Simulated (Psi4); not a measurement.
**IBr (iodine monobromide) at CCD/def2-SVPD (density fitting, core potential, density fitting for correlation)**

Aim: the energy change on altering one bond length of IBr (iodine monobromide) at CCD/def2-SVPD (density fitting, core potential, density fitting for correlation), from 2 runs. 

Program for the calculation: Psi4 1.11.

1 further run of the same task is left out (it didn't finish).

**What is known from experiment.**

Iodine monobromide is a heteronuclear diatomic interhalogen; the values below refer to the gas-phase molecule.

The equilibrium I–Br distance from microwave spectroscopy is 2.4691 Å [7]. A compiled bond length of 2.485 Å [8] is an older value and is too long for the equilibrium distance.

Compiled values for the dissociation of IBr into iodine and bromine atoms are 41.9 kcal/mol [4] and 1.82 eV [6], which are equal within rounding. The first is listed for 298 K but matches the dissociation energy at 0 K; the bond enthalpy at 298 K is higher by roughly 0.6 kcal/mol. An experimental bond energy of 42.8 kcal/mol is also tabulated [5], 0.9 kcal/mol above the first.

The compiled standard enthalpy of formation of the gas is 9.76 kcal/mol [1], or 40.8 kJ/mol at 298.15 K [3], the same value in different units. At 0 K it is 11.91 ± 0.02 kcal/mol [2]. The two temperatures imply different reference states, since bromine is conventionally liquid at 298 K but solid at 0 K, so the values are not interchangeable.

X-ray absorption was recorded through the ion yield from an effusive jet of IBr, using synchrotron radiation. The pre-edge resonance at the Br K-edge, a transition from Br 1s to the 4pσ* orbital, lies at about 13474 eV, roughly 1 eV higher than in Br₂ and 2 eV lower than in CF₃Br [9]. The I K-edge has its inflection point at about 33165 eV, on an energy scale calibrated at the Xe K-edge; it is broadened by a lifetime width of about 10 eV and by pre-edge resonances [9]. Neither energy is a direct measure of a 1s ionization energy.

Sources

[1] a printed reference work, on standard formation enthalpies of inorganic substances
[2] a printed reference work, on enthalpies of formation of small gas molecules
[3] a printed reference work, on standard thermodynamic properties of inorganic substances
[4] a printed reference work, on bond dissociation energies of gaseous molecules
[5] a printed reference work, on polar covalence and bond energies of gaseous halides
[6] a printed reference work, on electron affinities and diatomic molecule dissociation energies
[7] a printed reference work, on gas-phase molecular structures of inorganic compounds
[8] a printed reference work, on equilibrium geometries of small main-group molecules
[9] "X-ray induced electron and ion fragmentation dynamics in IBr" (2023, arXiv:2302.02495)

The runs below aren't set against these values.

## 1. Starting point

IBr has 2 atoms, charge 0, and is taken as a singlet. SMILES: `BrI`. The coordinates come from a GFN2-xTB relaxation.

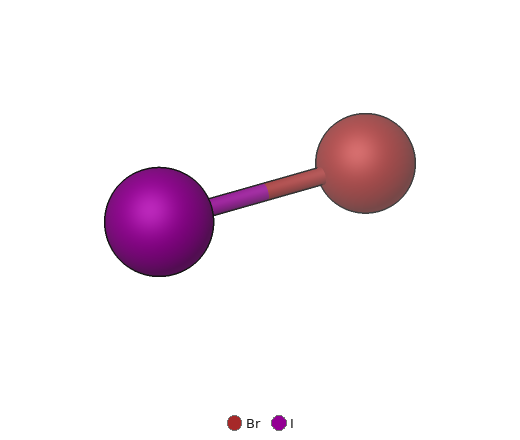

Viewed from a chosen angle; bromine red, iodine purple.

## 2. A single-point energy at CCD/def2-SVPD (density fitting, core potential, density fitting for correlation)

Input file job.in:

```
memory 1600 mb

molecule {
  Br     0.000000     0.000000     0.000000
  I      0.000000     0.000000     2.457970
  units angstrom
  symmetry c1
}

set scf_type df
set num_frozen_docc 13
set cc_type df

energy("ccd/def2-SVPD")
print_variables()
```

Started as:

```sh
$ psi4 -i job.in -o job.out -n 1
```

job.out (excerpt; [...] marks lines left out):

```text
[...]
    !!!  WARNING: ECP capability is in beta. Please check occupations closely.  !!!
[...]
  Running in c1 symmetry.
[...]
  Nuclear repulsion =  188.379052362823785
[...]
  Multiplicity = 1
[...]
  Nalpha       = 30
  Nbeta        = 30
[...]
    Number of basis functions: 76
[...]
   @DF-RHF iter   1: -2868.47053052309775   -3.89052e+00   1.46809e-02 DIIS/ADIIS
[...]
   @DF-RHF iter  12: -2868.75613028022417   -5.45697e-12   8.80790e-09 DIIS
[...]
    Orbital Energies [Eh]
    ---------------------
    Doubly Occupied:
       1A   -490.012656     2A    -65.179633     3A    -58.552067
       4A    -58.549905     5A    -58.549905     6A     -9.870058
       7A     -7.784573     8A     -7.487855     9A     -7.476465
      10A     -7.476465    11A     -5.644985    12A     -5.626317
      13A     -5.626317    14A     -3.230551    15A     -3.225914
      16A     -3.225914    17A     -3.213308    18A     -3.213308
      19A     -2.340491    20A     -2.332962    21A     -2.332962
      22A     -2.313681    23A     -2.313681    24A     -1.054784
      25A     -0.881831    26A     -0.508399    27A     -0.478558
      28A     -0.478558    29A     -0.380098    30A     -0.380098
[...]
  @DF-RHF Final Energy: -2868.75613028022417
   => Energetics <=
    Nuclear Repulsion Energy =            188.3790523628237850
    One-Electron Energy =               -4474.7857687914838607
    Two-Electron Energy =                1417.6505861484356501
    Total Energy =                      -2868.7561302802241698
[...]
 Multipole Moments:
 ------------------------------------------------------------------------------------
     Multipole            Electronic (a.u.)      Nuclear  (a.u.)        Total (a.u.)
 ------------------------------------------------------------------------------------
 L = 1.  Multiply by 2.5417464519 to convert [e a0] to [Debye]
 Dipole X            :          0.0000003            0.0000000            0.0000003
 Dipole Y            :          0.0000001            0.0000000            0.0000001
 Dipole Z            :         56.0525771          -55.7121504            0.3404268
 Magnitude           :                                                    0.3404268
[...]
	DF-MP2 Total Energy (a.u.)         : -2869.11606265582896
[...]
```

Run time: 4.5 s. Hardware: 1 thread of Intel Xeon 6975P-C (Granite Rapids), shared host; peak memory 0.23 GiB.

## 3. The distorted shape at the same level

Input file job.dat:

```
memory 1600 MB

molecule molecule1 {
  Br
  I 1 R2

  R2 = 2.374494
  units angstrom
  symmetry c1
}

set {
  reference       rhf
  scf_type        df
  num_frozen_docc 13
  cc_type         df
}

energy_value, wavefunction = energy('ccd/def2-SVPD', return_wfn=True)
print_variables()
```

Started as:

```sh
$ psi4 -n 1 job.dat job.out
```

job.out (excerpt; [...] marks lines left out):

```text
[...]
    !!!  WARNING: ECP capability is in beta. Please check occupations closely.  !!!
[...]
  Running in c1 symmetry.
[...]
  Nuclear repulsion =  195.001570581458651
[...]
  Multiplicity = 1
[...]
  Nalpha       = 30
  Nbeta        = 30
[...]
    Number of basis functions: 76
[...]
   @DF-RHF iter   1: -2868.46094551928763   -3.71884e+00   1.46170e-02 DIIS/ADIIS
[...]
   @DF-RHF iter  12: -2868.75209694342493   -3.22871e-11   8.39533e-09 DIIS
[...]
    Orbital Energies [Eh]
    ---------------------
    Doubly Occupied:
       1A   -490.011970     2A    -65.179504     3A    -58.551865
       4A    -58.549751     5A    -58.549751     6A     -9.870596
       7A     -7.782032     8A     -7.488565     9A     -7.477045
      10A     -7.477045    11A     -5.642628    12A     -5.623833
      13A     -5.623833    14A     -3.231156    15A     -3.226433
      16A     -3.226433    17A     -3.213904    18A     -3.213904
      19A     -2.338578    20A     -2.330653    21A     -2.330653
      22A     -2.311340    23A     -2.311340    24A     -1.070876
      25A     -0.877083    26A     -0.518168    27A     -0.486682
      28A     -0.486682    29A     -0.374597    30A     -0.374597
[...]
  @DF-RHF Final Energy: -2868.75209694342493
   => Energetics <=
    Nuclear Repulsion Energy =            195.0015705814586511
    One-Electron Energy =               -4488.0043366109366616
    Two-Electron Energy =                1424.2506690860532217
    Total Energy =                      -2868.7520969434249309
[...]
 Multipole Moments:
 ------------------------------------------------------------------------------------
     Multipole            Electronic (a.u.)      Nuclear  (a.u.)        Total (a.u.)
 ------------------------------------------------------------------------------------
 L = 1.  Multiply by 2.5417464519 to convert [e a0] to [Debye]
 Dipole X            :          0.0000000            0.0000000            0.0000000
 Dipole Y            :          0.0000000            0.0000000            0.0000000
 Dipole Z            :         54.1018673          -53.8200901            0.2817772
 Magnitude           :                                                    0.2817772
[...]
	DF-MP2 Total Energy (a.u.)         : -2869.11139034348071
[...]
```

Wall time 4.2 s (1 thread of Intel Xeon 6975P-C (Granite Rapids), shared host); peak memory 0.23 GiB.

## 4. Results

At CCD/def2-SVPD (density fitting, core potential, density fitting for correlation), 13 core orbitals frozen:

| quantity | value |
| --- | --- |
| first shape: total energy | -2869.12471 Eh |
| first shape: HOMO energy (Hartree–Fock orbitals) | -10.34 eV |
| first shape: LUMO energy (Hartree–Fock orbitals) | -0.50 eV |
| first shape: HOMO–LUMO gap (Hartree–Fock orbitals) | 9.85 eV |
| first shape: correlation energy (13 core orbitals frozen) | -368.6 mEh |
| distorted shape: total energy | -2869.11949 Eh |
| distorted shape: HOMO energy (Hartree–Fock orbitals) | -10.19 eV |
| distorted shape: LUMO energy (Hartree–Fock orbitals) | -0.08 eV |
| distorted shape: HOMO–LUMO gap (Hartree–Fock orbitals) | 10.12 eV |
| distorted shape: correlation energy (13 core orbitals frozen) | -367.4 mEh |
| energy change with the Br1–I2 bond shortened from 2.458 to 2.374 Å | 0.142 eV |

**Reading.** With the Br1–I2 bond shortened from 2.458 to 2.374 Å the energy rises by 0.14 eV (3.3 kcal/mol). The first shape isn't relaxed at this level, so the change isn't measured from a minimum.
